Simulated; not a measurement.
# ZnSe: energy over two strains, part 3 of 4

A grid of calculations on ZnSe (F-43m, No. 216; 2 atoms in the cell), to see where the energy is lowest and how it rises around there.

DFT LDA, scalar-relativistic, plane waves, PAW. Earlier steps stand in the parts before.

## Step 6: Grid point (−4 %, −5.50 %)

The input, input.yaml:

```yaml
crystal:
  lattice:
    - [0.0, 2.6305111297, 2.9715033132]
    - [2.7488145403, 0.0, 2.9715033132]
    - [2.7488145403, 2.6305111297, 0.0]
  atoms:
    - { symbol: Zn, position: [0.0, 0.0, 0.0] }
    - { symbol: Se, position: [0.75, 0.75, 0.75] }
basis:
  ecutwfc: 520.0
kpoints:
  mp_grid: { grid: [8, 8, 8] }
hamiltonian:
  xc: lda
  pseudopotentials: { kind: paw, paw: { folder: soft_1 } }
scf:
  occupations: { method: gaussian, width: 0.05 }
output:
  forces: true
  stress: true
  eigenvalues: true
```

The run is started by

```
> dft run input.yaml --threads 1 --pin off --max-ram 2048MiB --backend cpu --events-out ev --progress --plain --runs-dir out
```

Log (excerpt; [...] marks lines left out):

```text
Warning: <dir> the record states the generating functional pbe (its physics header spells it `PBE`), which answers neither for hamiltonian.xc's functional nor for the lda family's — results may be inconsistent (PPs are generated against a specific XC)
[...]
Warning: RAYON_NUM_THREADS=1 ignored (pool sized by the plan → 1); use --threads N
[...]
Pseudopotentials: kind: paw
Pseudopotential: Zn, paw, valence charge 12, recommended cutoff 420 eV (normal), <dir>
Pseudopotential: Se, paw, valence charge 16, recommended cutoff 420 eV (normal), <dir>
Functional definition: SPW92
[...]
Fermi energy:    7.710833 eV
[...]
--- Forces (eV/Å), atoms counted from 1 ---
  atom   1  Zn     0.00000000     0.00000000     0.00000000
  atom   2  Se     0.00000000     0.00000000     0.00000000
[...]
--- Stress (GPa, compression-positive) ---
        1.009326       0.000000       0.000000
        0.000000       2.061225       0.000000
        0.000000       0.000000      -3.006339
  P = ⅓ Tr σ = 0.0214 GPa (0.214 kbar)
--- Band table (eV; the first three rows and the last of 95) ---
  k-point 0: bands = ["-40.1593", "-40.1572", "-40.1535", "-40.1386", "-40.1334", "-6.6793", "0.1064", "0.1502", "0.1649", "0.5242", "0.5543", "6.6866", "7.0983", "7.2034", "8.2183", "12.7620", "12.7813", "12.8076"]
[...]
```

It took 4.8 s on 1 thread of Intel Xeon 6975P-C (Granite Rapids), shared host; peak memory 0.46 GiB.

On the map this point reads 21.2 meV/atom.

## Step 7: The run at (−4 %, 11.00 %)

Edit input.yaml of step 6 so:

```diff
@@ -2,5 +2,5 @@
   lattice:
-    - [0.0, 2.6305111297, 2.9715033132]
-    - [2.7488145403, 0.0, 2.9715033132]
-    - [2.7488145403, 2.6305111297, 0.0]
+    - [0.0, 3.0898067238, 2.7418555162]
+    - [2.5191667433, 0.0, 2.7418555162]
+    - [2.5191667433, 3.0898067238, 0.0]
   atoms:
```

The run is started by

```
> dft run input.yaml --threads 1 --pin off --max-ram 2048MiB --backend cpu --events-out ev --progress --plain --runs-dir out
```

Log (excerpt; [...] marks lines left out):

```text
Warning: <dir> the record states the generating functional pbe (its physics header spells it `PBE`), which answers neither for hamiltonian.xc's functional nor for the lda family's — results may be inconsistent (PPs are generated against a specific XC)
[...]
Warning: RAYON_NUM_THREADS=1 ignored (pool sized by the plan → 1); use --threads N
[...]
Pseudopotentials: kind: paw
Pseudopotential: Zn, paw, valence charge 12, recommended cutoff 420 eV (normal), <dir>
Pseudopotential: Se, paw, valence charge 16, recommended cutoff 420 eV (normal), <dir>
Functional definition: SPW92
[...]
Fermi energy:    7.822497 eV
[...]
--- Forces (eV/Å), atoms counted from 1 ---
  atom   1  Zn     0.00000000     0.00000000     0.00000000
  atom   2  Se     0.00000000     0.00000000     0.00000000
[...]
--- Stress (GPa, compression-positive) ---
        3.379846       0.000000       0.000000
        0.000000      -5.248567       0.000000
        0.000000       0.000000       2.091577
  P = ⅓ Tr σ = 0.0743 GPa (0.743 kbar)
--- Band table (eV; the first three rows and the last of 95) ---
  k-point 0: bands = ["-40.0531", "-40.0527", "-40.0432", "-40.0178", "-40.0127", "-6.5932", "0.1713", "0.2469", "0.2691", "0.5827", "0.6324", "6.5153", "7.2765", "7.4104", "8.2346", "12.9715", "13.0140", "13.0521"]
[...]
```

It took 6.7 s on 1 thread of Intel Xeon 6975P-C (Granite Rapids), shared host; peak memory 0.46 GiB.

Energy on the map's scale: 58.9 meV/atom.

## Step 8: Grid point (−4 %, −8.25 %)

Edit input.yaml of step 7 so:

```diff
@@ -2,5 +2,5 @@
   lattice:
-    - [0.0, 3.0898067238, 2.7418555162]
-    - [2.5191667433, 0.0, 2.7418555162]
-    - [2.5191667433, 3.0898067238, 0.0]
+    - [0.0, 2.5539618641, 3.0097779461]
+    - [2.7870891732, 0.0, 3.0097779461]
+    - [2.7870891732, 2.5539618641, 0.0]
   atoms:
```

The run is started by

```
> dft run input.yaml --threads 1 --pin off --max-ram 2048MiB --backend cpu --events-out ev --progress --plain --runs-dir out
```

Log (excerpt; [...] marks lines left out):

```text
[...]
SCF converged after 8 iterations
Free energy (F): -8630.793784 eV
[...]
E sigma→0 (E₀):  -8630.793784 eV
Fermi energy:    7.769626 eV
[...]
--- Forces (eV/Å), atoms counted from 1 ---
  atom   1  Zn     0.00000000     0.00000000     0.00000000
  atom   2  Se     0.00000000     0.00000000     0.00000000
[...]
--- Stress (GPa, compression-positive) ---
        0.893221       0.000000       0.000000
        0.000000       2.743541       0.000000
        0.000000       0.000000      -3.587969
  P = ⅓ Tr σ = 0.0163 GPa (0.163 kbar)
--- Band table (eV; the first three rows and the last of 95) ---
  k-point 0: bands = ["-40.1170", "-40.1142", "-40.1061", "-40.0902", "-40.0844", "-6.6425", "0.1399", "0.1870", "0.2139", "0.5505", "0.5893", "6.6540", "7.1171", "7.3046", "8.2346", "12.8486", "12.8891", "12.9139"]
[...]
```

It took 7.6 s on 1 thread of Intel Xeon 6975P-C (Granite Rapids), shared host; peak memory 0.45 GiB.

On the map this point reads 34.6 meV/atom.

## Step 9: The run at (−1 %, 11.00 %)

Edit input.yaml of step 8 so:

```diff
@@ -2,5 +2,5 @@
   lattice:
-    - [0.0, 2.5539618641, 3.0097779461]
-    - [2.7870891732, 0.0, 3.0097779461]
-    - [2.7870891732, 2.5539618641, 0.0]
+    - [0.0, 3.0898067238, 2.6583472264]
+    - [2.6026750331, 0.0, 2.6583472264]
+    - [2.6026750331, 3.0898067238, 0.0]
   atoms:
```

The run is started by

```
> dft run input.yaml --threads 1 --pin off --max-ram 2048MiB --backend cpu --events-out ev --progress --plain --runs-dir out
```

Log (excerpt; [...] marks lines left out):

```text
[...]
SCF converged after 8 iterations
Free energy (F): -8630.753298 eV
[...]
E sigma→0 (E₀):  -8630.753298 eV
Fermi energy:    7.783246 eV
[...]
--- Forces (eV/Å), atoms counted from 1 ---
  atom   1  Zn     0.00000000     0.00000000    -0.00000000
  atom   2  Se     0.00000000    -0.00000000     0.00000000
[...]
--- Stress (GPa, compression-positive) ---
        3.027910       0.000000      -0.000000
        0.000000      -5.406902      -0.000000
       -0.000000      -0.000000       2.712217
  P = ⅓ Tr σ = 0.1111 GPa (1.111 kbar)
--- Band table (eV; the first three rows and the last of 95) ---
  k-point 0: bands = ["-40.0763", "-40.0727", "-40.0703", "-40.0407", "-40.0361", "-6.6140", "0.1444", "0.2313", "0.2369", "0.5644", "0.6119", "6.4822", "7.3194", "7.3517", "8.2148", "12.9278", "12.9382", "12.9895"]
[...]
```

Wall time 6.2 s (1 thread of Intel Xeon 6975P-C (Granite Rapids), shared host); peak memory 0.45 GiB.

That is 54.9 meV/atom from the zero.

## Step 10: Point (−4 %, 2.75 %)

Edit input.yaml of step 9 so:

```diff
@@ -2,5 +2,5 @@
   lattice:
-    - [0.0, 3.0898067238, 2.6583472264]
-    - [2.6026750331, 0.0, 2.6583472264]
-    - [2.6026750331, 3.0898067238, 0.0]
+    - [0.0, 2.8601589268, 2.8566794147]
+    - [2.6339906418, 0.0, 2.8566794147]
+    - [2.6339906418, 2.8601589268, 0.0]
   atoms:
```

The run is started by

```
> dft run input.yaml --threads 1 --pin off --max-ram 2048MiB --backend cpu --events-out ev --progress --plain --runs-dir out
```

Log (excerpt; [...] marks lines left out):

```text
Warning: <dir> the record states the generating functional pbe (its physics header spells it `PBE`), which answers neither for hamiltonian.xc's functional nor for the lda family's — results may be inconsistent (PPs are generated against a specific XC)
[...]
Warning: RAYON_NUM_THREADS=1 ignored (pool sized by the plan → 1); use --threads N
[...]
Pseudopotentials: kind: paw
Pseudopotential: Zn, paw, valence charge 12, recommended cutoff 420 eV (normal), <dir>
Pseudopotential: Se, paw, valence charge 16, recommended cutoff 420 eV (normal), <dir>
Functional definition: SPW92
[...]
Fermi energy:    7.688579 eV
[...]
--- Forces (eV/Å), atoms counted from 1 ---
  atom   1  Zn     0.00000000     0.00000000     0.00000000
  atom   2  Se     0.00000000     0.00000000     0.00000000
[...]
--- Stress (GPa, compression-positive) ---
        1.779152       0.000000       0.000000
        0.000000      -0.928392       0.000000
        0.000000       0.000000      -0.866009
  P = ⅓ Tr σ = -0.0051 GPa (-0.051 kbar)
--- Band table (eV; the first three rows and the last of 95) ---
  k-point 0: bands = ["-40.1872", "-40.1815", "-40.1750", "-40.1748", "-40.1660", "-6.7003", "0.1086", "0.1093", "0.1422", "0.5127", "0.5345", "6.8861", "6.8925", "7.1587", "8.2184", "12.7081", "12.7406", "12.7410"]
[...]
```

Run time: 7 s. Hardware: 1 thread of Intel Xeon 6975P-C (Granite Rapids), shared host; peak memory 0.46 GiB.

On the map this point reads 10.4 meV/atom.

## Step 11: The run at (−1 %, 0.00 %)

Edit input.yaml of step 10 so:

```diff
@@ -2,5 +2,5 @@
   lattice:
-    - [0.0, 2.8601589268, 2.8566794147]
-    - [2.6339906418, 0.0, 2.8566794147]
-    - [2.6339906418, 2.8601589268, 0.0]
+    - [0.0, 2.7836096611, 2.8114457577]
+    - [2.7557735645, 0.0, 2.8114457577]
+    - [2.7557735645, 2.7836096611, 0.0]
   atoms:
@@ -21 +21,5 @@
   eigenvalues: true
+  write_density: true
+  write_potential: true
+  elf: true
+  volumetric_format: npy
```

The run is started by

```
> dft run input.yaml --threads 1 --pin off --max-ram 2048MiB --backend cpu --events-out ev --progress --plain --runs-dir out
```

Log (excerpt; [...] marks lines left out):

```text
[...]
SCF converged after 8 iterations
Free energy (F): -8630.861976 eV
[...]
E sigma→0 (E₀):  -8630.861976 eV
Fermi energy:    7.601286 eV
[...]
--- Forces (eV/Å), atoms counted from 1 ---
  atom   1  Zn     0.00000000     0.00000000     0.00000000
  atom   2  Se     0.00000000     0.00000000     0.00000000
[...]
--- Stress (GPa, compression-positive) ---
        0.379895       0.000000       0.000000
        0.000000       0.014063       0.000000
        0.000000       0.000000      -0.393252
  P = ⅓ Tr σ = 0.0002 GPa (0.002 kbar)
--- Band table (eV; the first three rows and the last of 95) ---
  k-point 0: bands = ["-40.2141", "-40.2125", "-40.2108", "-40.2089", "-40.2053", "-6.7271", "0.0865", "0.0913", "0.0957", "0.4991", "0.5039", "6.9192", "6.9603", "6.9970", "8.2056", "12.6539", "12.6577", "12.6613"]
[...]
```

Run time: 8.6 s. Hardware: 1 thread of Intel Xeon 6975P-C (Granite Rapids), shared host; peak memory 0.45 GiB.

The maps below are laid out on this run's own conventional cell (a, b, c = 5.512, 5.567, 5.623 Å).

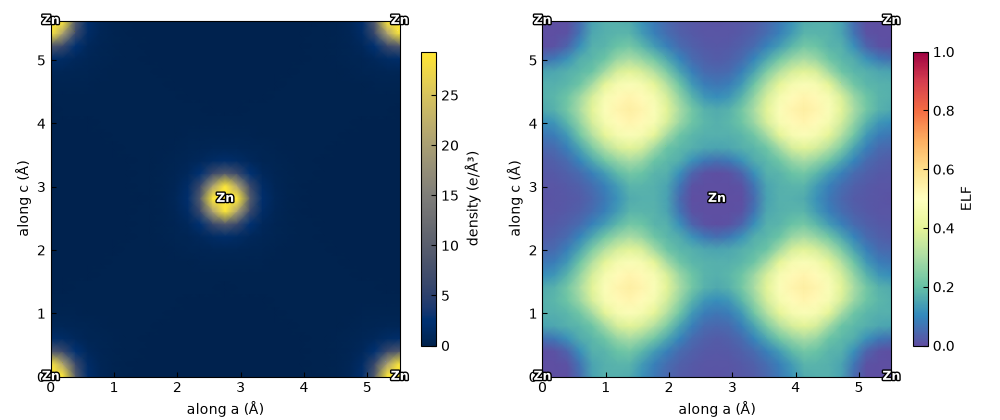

Density (left) and ELF (right) in a lattice plane of the grid's cell (edges 5.51 and 5.62 Å, at 0.000 of the third edge), which holds Zn. Only atoms in the plane are labelled; the density scale stops at 29.33 e/Å³. Both are smooth fields of the valence electrons: close to the nuclei they are not physical.

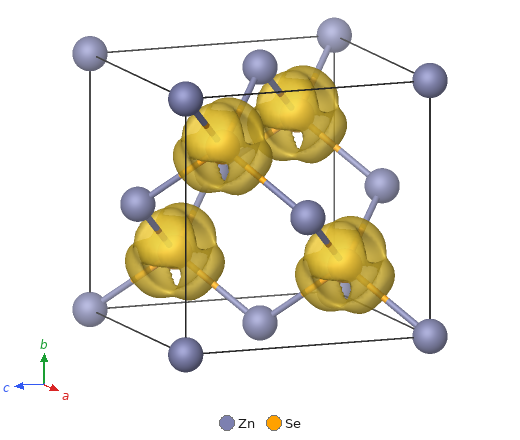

Surface of ELF = 0.76, drawn in one cell.

Maxima of ELF outside the ion cores: 0.82 on the Se–Zn line, 0.9 Å from Se.

On the map this point reads 0.5 meV/atom.

## Step 12: Grid point (−1 %, 8.25 %)

The input, input.yaml:

```yaml
crystal:
  lattice:
    - [0.0, 3.0132574581, 2.6966218592]
    - [2.640949666, 0.0, 2.6966218592]
    - [2.640949666, 3.0132574581, 0.0]
  atoms:
    - { symbol: Zn, position: [0.0, 0.0, 0.0] }
    - { symbol: Se, position: [0.75, 0.75, 0.75] }
basis:
  ecutwfc: 520.0
kpoints:
  mp_grid: { grid: [8, 8, 8] }
hamiltonian:
  xc: lda
  pseudopotentials: { kind: paw, paw: { folder: soft_1 } }
scf:
  occupations: { method: gaussian, width: 0.05 }
output:
  forces: true
  stress: true
  eigenvalues: true
```

The run is started by

```
> dft run input.yaml --threads 1 --pin off --max-ram 2048MiB --backend cpu --events-out ev --progress --plain --runs-dir out
```

Log (excerpt; [...] marks lines left out):

```text
[...]
SCF converged after 8 iterations
Free energy (F): -8630.802969 eV
[...]
E sigma→0 (E₀):  -8630.802969 eV
Fermi energy:    7.723500 eV
[...]
--- Forces (eV/Å), atoms counted from 1 ---
  atom   1  Zn     0.00000000     0.00000000    -0.00000000
  atom   2  Se     0.00000000    -0.00000000    -0.00000000
[...]
--- Stress (GPa, compression-positive) ---
        2.209859      -0.000000      -0.000000
       -0.000000      -3.845048      -0.000000
       -0.000000      -0.000000       1.778115
  P = ⅓ Tr σ = 0.0476 GPa (0.476 kbar)
--- Band table (eV; the first three rows and the last of 95) ---
  k-point 0: bands = ["-40.1373", "-40.1367", "-40.1341", "-40.1129", "-40.1081", "-6.6630", "0.1129", "0.1744", "0.1809", "0.5334", "0.5689", "6.6106", "7.1876", "7.2308", "8.2162", "12.8059", "12.8154", "12.8536"]
[...]
```

Wall time 6.6 s (1 thread of Intel Xeon 6975P-C (Granite Rapids), shared host); peak memory 0.45 GiB.

That is 30.0 meV/atom from the zero.

## Step 13: Point (−1 %, −8.25 %)

Edit input.yaml of step 12 so:

```diff
@@ -2,5 +2,5 @@
   lattice:
-    - [0.0, 3.0132574581, 2.6966218592]
-    - [2.640949666, 0.0, 2.6966218592]
-    - [2.640949666, 3.0132574581, 0.0]
+    - [0.0, 2.5539618641, 2.9262696562]
+    - [2.870597463, 0.0, 2.9262696562]
+    - [2.870597463, 2.5539618641, 0.0]
   atoms:
```

The run is started by

```
> dft run input.yaml --threads 1 --pin off --max-ram 2048MiB --backend cpu --events-out ev --progress --plain --runs-dir out
```

Log:

```text
Warning: <dir> the record states the generating functional pbe (its physics header spells it `PBE`), which answers neither for hamiltonian.xc's functional nor for the lda family's — results may be inconsistent (PPs are generated against a specific XC)
Warning: <dir> the record states the generating functional pbe (its physics header spells it `PBE`), which answers neither for hamiltonian.xc's functional nor for the lda family's — results may be inconsistent (PPs are generated against a specific XC)
Warning: RAYON_NUM_THREADS=1 ignored (pool sized by the plan → 1); use --threads N
Engine: dft, x86_64-unknown-linux-gnu
Pseudopotentials: kind: paw
Pseudopotential: Zn, paw, valence charge 12, recommended cutoff 420 eV (normal), <dir>
Pseudopotential: Se, paw, valence charge 16, recommended cutoff 420 eV (normal), <dir>
Functional definition: SPW92
  exchange = slater_x
  correlation = pw_c
Crystal: 2 atoms, lattice volume = 42.907 Å³
Basis set: ecut = 520 eV, 1157 PW (Γ)
Bands: 18, of which v1, the nominal top of the filled ones, is band 14 counted from 1 (13 counted from 0)
Symmetry: 4 space group operations
Space group: F222 (ITA 22), of the structure as read, at distance tolerance 3.5e-5 Å
k-points: 95 of 512 (time reversal used)
Non-local potential: Zn, projectors of the file, l = 0: 2, l = 1: 2, l = 2: 3, l = 3: 1
Non-local potential: Se, projectors of the file, l = 0: 2, l = 1: 2, l = 2: 3, l = 3: 1
PAW form: soft (Blöchl's): semilocal exchange-correlation on the pseudo side does not see the compensation charge
PAW frozen core: Zn, regenerated for the run's functional, and the local potential with it (the file was generated under x = pbe(κ = 0.804, μ = 0.2195149727645171), c = pbe(β = 0.06672455060314922))
PAW frozen core: Se, regenerated for the run's functional, and the local potential with it (the file was generated under x = pbe(κ = 0.804, μ = 0.2195149727645171), c = pbe(β = 0.06672455060314922))
PAW one-centre angular grid: Zn, 590 points (default); XC on 64 Gauss nodes
PAW one-centre angular grid: Se, 590 points (default); XC on 64 Gauss nodes
Initial density: superposition of atomic densities (chi_scale 0.1, normalization cell, long waves kept (reshape's long-wave potential 0.00 eV rms))
Initial wavefunctions: pseudopotential atomic-orbital guess
Functional: x = slater, c = lda
SCF iter   1: F=—  HF=-8631.159791 eV  |F-HF|=—  |Δ(HF+E_count)|=         —  Δρ=6.04e-2  dr2=9.86e-1  ethr=3.10e-3  ⟨swp⟩=6.0  Hψ=9592  notcnv=0
preconditioner: auto → none  [insulator: Δε(μ)=0.932 eV  Ē_g=13.001 eV  σ=0.050 eV  W_gap=1.00  n_scr=14 (ndim 8)  ℏωp=24.1 eV  f_vac=0.030  D(μ)=0.00/eV (n_scr^D=0)  ε∞_Penn≈4.4]
SCF iter   2: F=—  HF=-8630.905702 eV  |F-HF|=—  |Δ(HF+E_count)|=   2.54e-1  Δρ=2.59e-2  dr2=1.79e-1  ethr=3.10e-3  ⟨swp⟩=3.0  Hψ=3951  notcnv=0
SCF iter   3: F=—  HF=-8630.822267 eV  |F-HF|=—  |Δ(HF+E_count)|=   8.34e-2  Δρ=1.18e-2  dr2=3.14e-2  ethr=6.40e-4  ⟨swp⟩=2.1  Hψ=3603  notcnv=0
SCF iter   4: F=—  HF=-8630.814359 eV  |F-HF|=—  |Δ(HF+E_count)|=   7.91e-3  Δρ=2.89e-3  dr2=1.92e-3  ethr=1.12e-4  ⟨swp⟩=2.0  Hψ=3562  notcnv=0
SCF iter   5: F=—  HF=-8630.814880 eV  |F-HF|=—  |Δ(HF+E_count)|=   5.21e-4  Δρ=9.80e-4  dr2=3.49e-4  ethr=6.86e-6  ⟨swp⟩=2.0  Hψ=2991  notcnv=0
SCF iter   6: F=—  HF=-8630.814905 eV  |F-HF|=—  |Δ(HF+E_count)|=   2.47e-5  Δρ=7.81e-5  dr2=1.44e-6  ethr=1.25e-6  ⟨swp⟩=2.0  Hψ=3039  notcnv=0
SCF iter   7: F=—  HF=-8630.814902 eV  |F-HF|=—  |Δ(HF+E_count)|=   2.84e-6  Δρ=3.62e-5  dr2=4.93e-7  ethr=3.57e-10  ⟨swp⟩=7.3  Hψ=10070  notcnv=0
SCF iter   8: F=-8630.814901 eV  HF=-8630.814901 eV  |F-HF|=3.59e-8  |Δ(HF+E_count)|=   3.12e-7  Δρ=1.33e-5  dr2=4.01e-8  ethr=3.57e-10  ⟨swp⟩=3.0  Hψ=7640  notcnv=0
SCF 1 converged in 8 iterations: F = -8630.814901 eV  dr2 = 4.01e-8
SCF converged after 8 iterations
Free energy (F): -8630.814901 eV
Harris-Foulkes:  -8630.814901 eV  (|F-HF|=3.59e-8)
Internal energy: -8630.814901 eV  (E = F + TS)
E sigma→0 (E₀):  -8630.814901 eV
Fermi energy:    7.753161 eV
--- Per-component energies (eV) ---
  E_band       = -382.504558
  E_kinetic    = 260.501405
  E_local      = -4747.855875  (includes V_loc(G=0)·N_el)
  E_nonlocal   = 472.332477
  E_hartree    = 2196.528394
  E_xc         = -163.079287
  E_vxc        = -142.942353  (∫ρ·V_xc dr)
  E_paw        = -3871.486834  (= ΣΔE_a)
  E_vpaw       = -617.604526  (= ΣTr[D̂ρ^β])
  E_aug_tail   = 0.000086  (compensation charges beyond the density's cutoff)
  E_ewald      = -2781.529770
  E_core_change = 3.774503  (= ΣΔE_core)
  E_smearing   = -0.000000  (= −TS)
  E_closure    = -0.000000  (closes the sum)
  Σ components = -8630.814901   (vs F -8630.814901, Δ=0.00e0)
--- Forces (eV/Å), atoms counted from 1 ---
  atom   1  Zn     0.00000000     0.00000000     0.00000000
  atom   2  Se     0.00000000     0.00000000     0.00000000
  max |Σ_I F_I| component: 0.00e0 eV/Å
--- Stress (GPa, compression-positive) ---
       -0.722862       0.000000       0.000000
        0.000000       2.504187       0.000000
        0.000000       0.000000      -1.842462
  P = ⅓ Tr σ = -0.0204 GPa (-0.204 kbar)
--- Band table (eV; the first three rows and the last of 95) ---
  k-point 0: bands = ["-40.1422", "-40.1365", "-40.1259", "-40.1219", "-40.1133", "-6.6605", "0.1416", "0.1534", "0.1955", "0.5406", "0.5737", "6.8234", "6.9392", "7.2667", "8.2396", "12.8028", "12.8535", "12.8597"]
  k-point 1: bands = ["-40.1422", "-40.1364", "-40.1259", "-40.1219", "-40.1133", "-6.5459", "0.1496", "0.1645", "0.2106", "0.5425", "0.5699", "5.5819", "6.6723", "7.0227", "9.2941", "12.5592", "13.0640", "13.2696"]
  k-point 2: bands = ["-40.1422", "-40.1364", "-40.1258", "-40.1218", "-40.1133", "-6.2462", "0.1830", "0.1956", "0.2591", "0.5555", "0.5648", "3.7638", "6.2358", "6.7462", "9.6775", "13.0623", "13.2177", "14.2124"]
  k-point 94: bands = ["-40.1420", "-40.1364", "-40.1254", "-40.1223", "-40.1132", "-5.5309", "0.1471", "0.3874", "0.4912", "0.5944", "0.6865", "1.6792", "4.8579", "5.0840", "10.0093", "10.9059", "17.2877", "17.6135"]
```

It took 7.2 s on 1 thread of Intel Xeon 6975P-C (Granite Rapids), shared host; peak memory 0.45 GiB.

That is 24.1 meV/atom from the zero.

(Part 3 of 4 ends here.)
